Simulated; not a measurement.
# MgS (Fm-3m): relaxations under a series of pressures from a Python script

The task is relaxations under a series of pressures, for MgS (Fm-3m).

Computed with an electronic-structure code, driven from Python. Level of theory: DFT PBE, plane waves, PAW.

**The experiment to reproduce.**

A printed reference work, data compilation reports, for a bulk crystal of MgS at 294.15 K: lattice constant a 5.2023 Å.

How close the calculation comes is told below.

## (1) Starting point

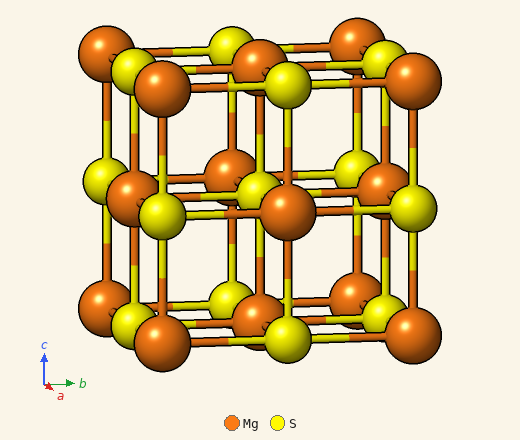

The structure that the script starts from, seen slightly off an axis (magnesium orange, sulfur yellow). The cell is the conventional one. Atoms on cell faces are repeated.

No structure file is read: the coordinates are typed or built in the script.

## (2) The script

File mgs.py:

```python
"""Cell of MgS under pressure."""

import dft as az
import numpy as np

def edges_and_angles(cell):
    cell = np.asarray(cell)
    a, b, c = np.linalg.norm(cell, axis=1)
    cosines = cell[1] @ cell[2] / (b * c), cell[0] @ cell[2] / (a * c), cell[0] @ cell[1] / (a * b)
    return (a, b, c, *np.degrees(np.arccos(cosines)))

mgs = (
    az.Lattice.fcc(5.2033)
    .space_group(225)
    .atom("Mg", (0.0, 0.0, 0.0))
    .atom("S", (0.5, 0.0, 0.0))
    .primitive()
)

calculation = mgs.calculation().kpoints(6, 6, 6).occupations("fixed")

# H = F + PV, with 1 GPa A^3 = 1/160.21766 eV
rows = []
for pressure in [0, 10, 20, 30, 40]:
    outcome = calculation.relax(cell=True, pressure=pressure, force_tolerance=0.05).run(threads=1)
    cell = outcome.lattice.cell_ang
    n_atoms = len(outcome.lattice.sites)
    volume = abs(np.linalg.det(cell)) / n_atoms
    enthalpy = outcome.report["free_energy_ev"] / n_atoms + pressure * volume / 160.21766
    rows.append((pressure, volume, enthalpy, *edges_and_angles(cell)))
    print(f"{pressure} GPa done: {volume:.4f} A^3/atom")

print(" P (GPa)  V (A^3/atom)  H (eV/atom)     a       b       c")
for row in rows:
    print("{:8.1f} {:12.4f} {:14.5f} {:7.4f} {:7.4f} {:7.4f}".format(*row[:6]))
p, v = np.array([row[0] for row in rows], float), np.array([row[1] for row in rows])
print("mean bulk modulus between rows (GPa):", np.round(-np.diff(p) / np.diff(np.log(v)), 1))
```

## (3) What the engine is handed

The package turns the script's settings into the engine's input (first run):

```yaml
crystal:
  lattice:
    bravais: fcc
    a: 5.2033
  space_group: 225
  atoms:
    - { symbol: Mg, position: [0.0, 0.0, 0.0] }
    - { symbol: S, position: [0.5, 0.0, 0.0] }
  reduce_to_primitive: true
kpoints:
  mp_grid:
    grid: [6, 6, 6]
scf:
  occupations:
    method: fixed
relax:
  f_tol: 0.05
  cell:
    p_target: 0.0
```

## (4) Running it

Run with:

```bash
$ python mgs.py
```

The log of the run:

```text
DeckWarning: basis.ecutwfc = 420 eV, auto-derived from the records' recommended cutoffs: set by Mg (normal level)
0 GPa done: 17.8845 A^3/atom
10 GPa done: 16.0481 A^3/atom
20 GPa done: 14.8600 A^3/atom
30 GPa done: 13.9849 A^3/atom
40 GPa done: 13.2989 A^3/atom
 P (GPa)  V (A^3/atom)  H (eV/atom)     a       b       c
     0.0      17.8845    -1414.37311  3.6983  3.6983  3.6983
    10.0      16.0481    -1413.31914  3.5672  3.5672  3.5672
    20.0      14.8600    -1412.35679  3.4769  3.4769  3.4769
    30.0      13.9849    -1411.45786  3.4072  3.4072  3.4072
    40.0      13.2989    -1410.60715  3.3506  3.3506  3.3506
mean bulk modulus between rows (GPa): [ 92.3 130.  164.8 198.8]
```

(Warnings from the package without file and line.)

Wall time 7.1 s (1 thread of Intel Xeon 6975P-C (Granite Rapids), shared host); peak memory 0.38 GiB.

Lines on the test bed's own set-up are left out of the output.

## (5) Run by run

From the records of these 5 runs:

| run | pressure asked (GPa) | energy from run 1 (meV/atom) | final volume (Å³/atom) | pressure (GPa) | gap on the mesh (eV) | SCF cycles in all | CPU time (s) |
| --- | --- | --- | --- | --- | --- | --- | --- |
| 1 | 0 | 0.00 | 17.88 | 0.00 | 2.75 | 17 | 0.95 |
| 2 | 10 | 52.32 | 16.05 | 10.00 | 2.98 | 21 | 1.2 |
| 3 | 20 | 161.34 | 14.86 | 19.99 | 3.12 | 23 | 1.2 |
| 4 | 30 | 296.64 | 13.98 | 30.00 | 3.23 | 27 | 1.5 |
| 5 | 40 | 445.75 | 13.30 | 40.00 | 3.26 | 28 | 1.5 |

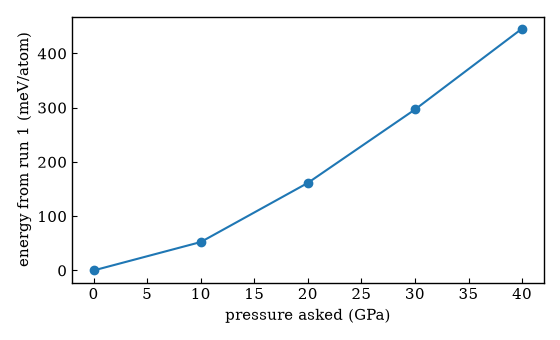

Energy against pressure asked; lines join the points.

## (6) Path of the relaxation of run 1

The steps of the relaxation:

```
step  E - E(step 1) (eV/cell)  largest force component (eV/Å)  pressure (GPa)  volume (Å³)
   1                   0.0000                          0.0000            1.19        35.22
   2                  -0.0020                          0.0000            0.19        35.68
   3                  -0.0020                          0.0000            0.00        35.77
   4                  -0.0020                          0.0000            0.00        35.77
```

Step 1 is the start. Step 4 repeats the geometry before it on a plane-wave basis chosen anew for that cell, so its energy need not be comparable with the rows above.

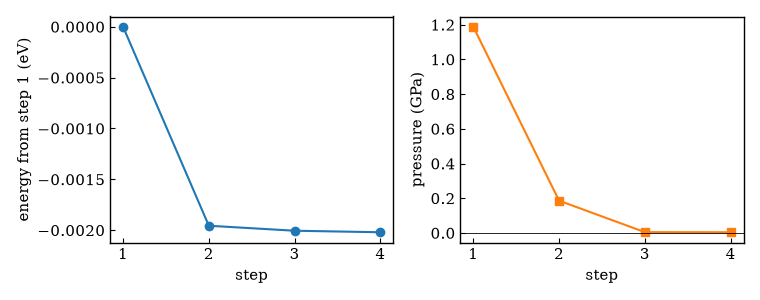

Energy and pressure along the relaxation.

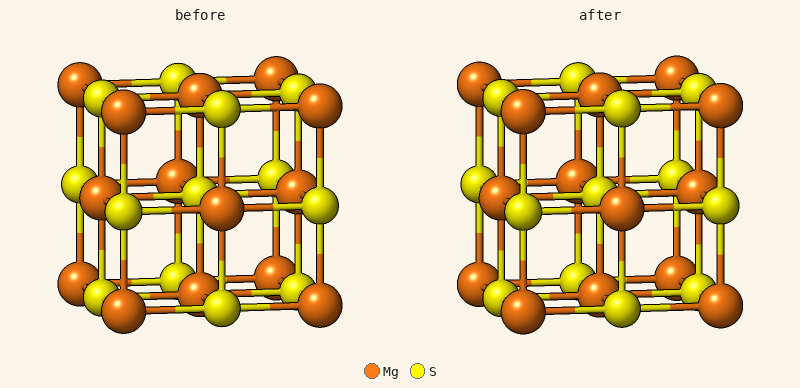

Before and after, at one scale. The change is too small to see at this scale.

Lengths and angles in the start's conventional setting:

«Before» is this run's own start.

|  | before | after | change |
| --- | --- | --- | --- |
| a (Å) | 5.203 | 5.230 | +0.5 % |
| b (Å) | 5.203 | 5.230 | +0.5 % |
| c (Å) | 5.203 | 5.230 | +0.5 % |
| volume (Å³/atom) | 17.61 | 17.88 | +1.6 % |
| shortest distance (Å) | 2.602 | 2.615 | +0.5 % |
| space group (0.01 Å) | Fm-3m | Fm-3m | same |

The run keeps the 48 symmetry operations of the start, so it could not have lowered the symmetry.

## (7) How the relaxation of run 5 went

Relaxation path:

| step | energy from step 1 (eV/cell) | largest force component (eV/Å) | pressure (GPa) | volume (Å³) |
| --- | --- | --- | --- | --- |
| 1 | 0.0000 | 0.0000 | 1.19 | 35.22 |
| 2 | 0.2516 | 0.0000 | 17.14 | 30.32 |
| 3 | 1.0791 | 0.0000 | 46.08 | 25.89 |
| 4 | 0.8619 | 0.0000 | 39.11 | 26.71 |
| 5 | 0.8890 | 0.0000 | 39.99 | 26.60 |
| 6 | 0.8895 | 0.0000 | 40.00 | 26.60 |

Step 1 is the start. Step 6 repeats the geometry before it on a plane-wave basis chosen anew for that cell, so its energy need not be comparable with the rows above.

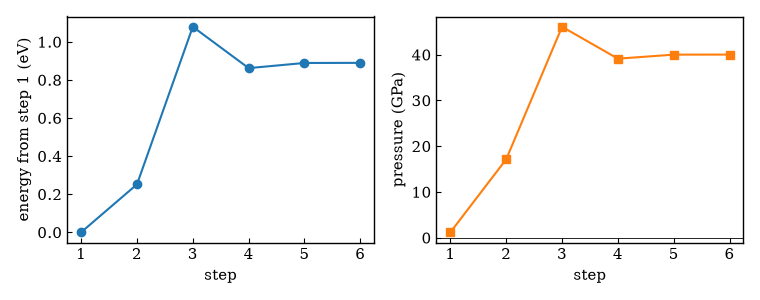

Energy and pressure along the relaxation.

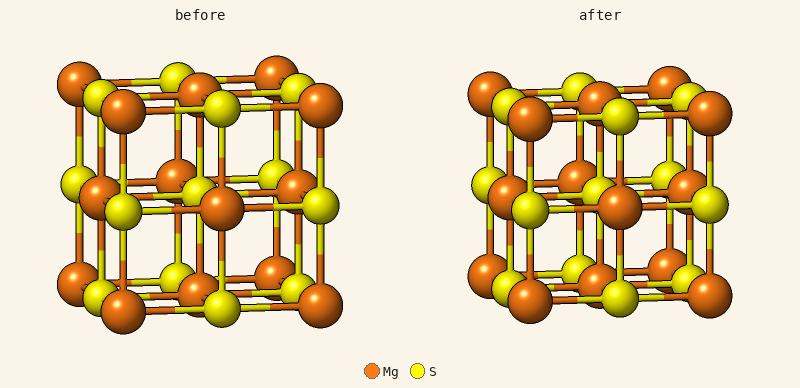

Before and after, at one scale.

Lengths and angles in the start's conventional setting:

«Before» is this run's own start.

|  | before | after | change |
| --- | --- | --- | --- |
| a (Å) | 5.203 | 4.738 | -8.9 % |
| b (Å) | 5.203 | 4.738 | -8.9 % |
| c (Å) | 5.203 | 4.738 | -8.9 % |
| volume (Å³/atom) | 17.61 | 13.30 | -24.5 % |
| shortest distance (Å) | 2.602 | 2.369 | -8.9 % |
| space group (0.01 Å) | Fm-3m | Fm-3m | same |

The run keeps the 48 symmetry operations of the start, so it could not have lowered the symmetry.

Under a set pressure the enthalpy E + pV is minimised, so E itself may rise.

## (8) Outcome

| quantity | value |
| --- | --- |
| bulk modulus between neighbouring pressures | 92.3 to 198.8 GPa |
| runs compared | 5 |
| range of energy | 445.75 meV/atom |

What this shows: The crystal stiffens as it is compressed. The volume falls from 17.88 Å³ an atom at 0 GPa to 13.30 at 40 GPa, by 25.6 %. Between 0 and 10 GPa, -V dP/dV is about 92 GPa, a mean over that step. Against the measured lattice constant a of MgS, 5.2023 Å (294.15 K; a printed reference work, data compilation), the calculated 5.230 Å is off by +0.5 %. That is the cell relaxed with PBE, without thermal expansion or zero-point motion. In run 1, the volume grew by 1.6 % over 2 moves, and the space group stayed Fm-3m. In run 5, over 4 moves the cell shrank by 24.5 % in volume under the 40 GPa asked, and the space group stayed Fm-3m. Notes:
- At a fixed pressure a relaxation lowers the enthalpy F + PV, while F alone can rise.
- No functional is typed, so the default, PBE, holds.
- Symmetry holds the cell in this phase, so another phase that may be stable under pressure is not reached.
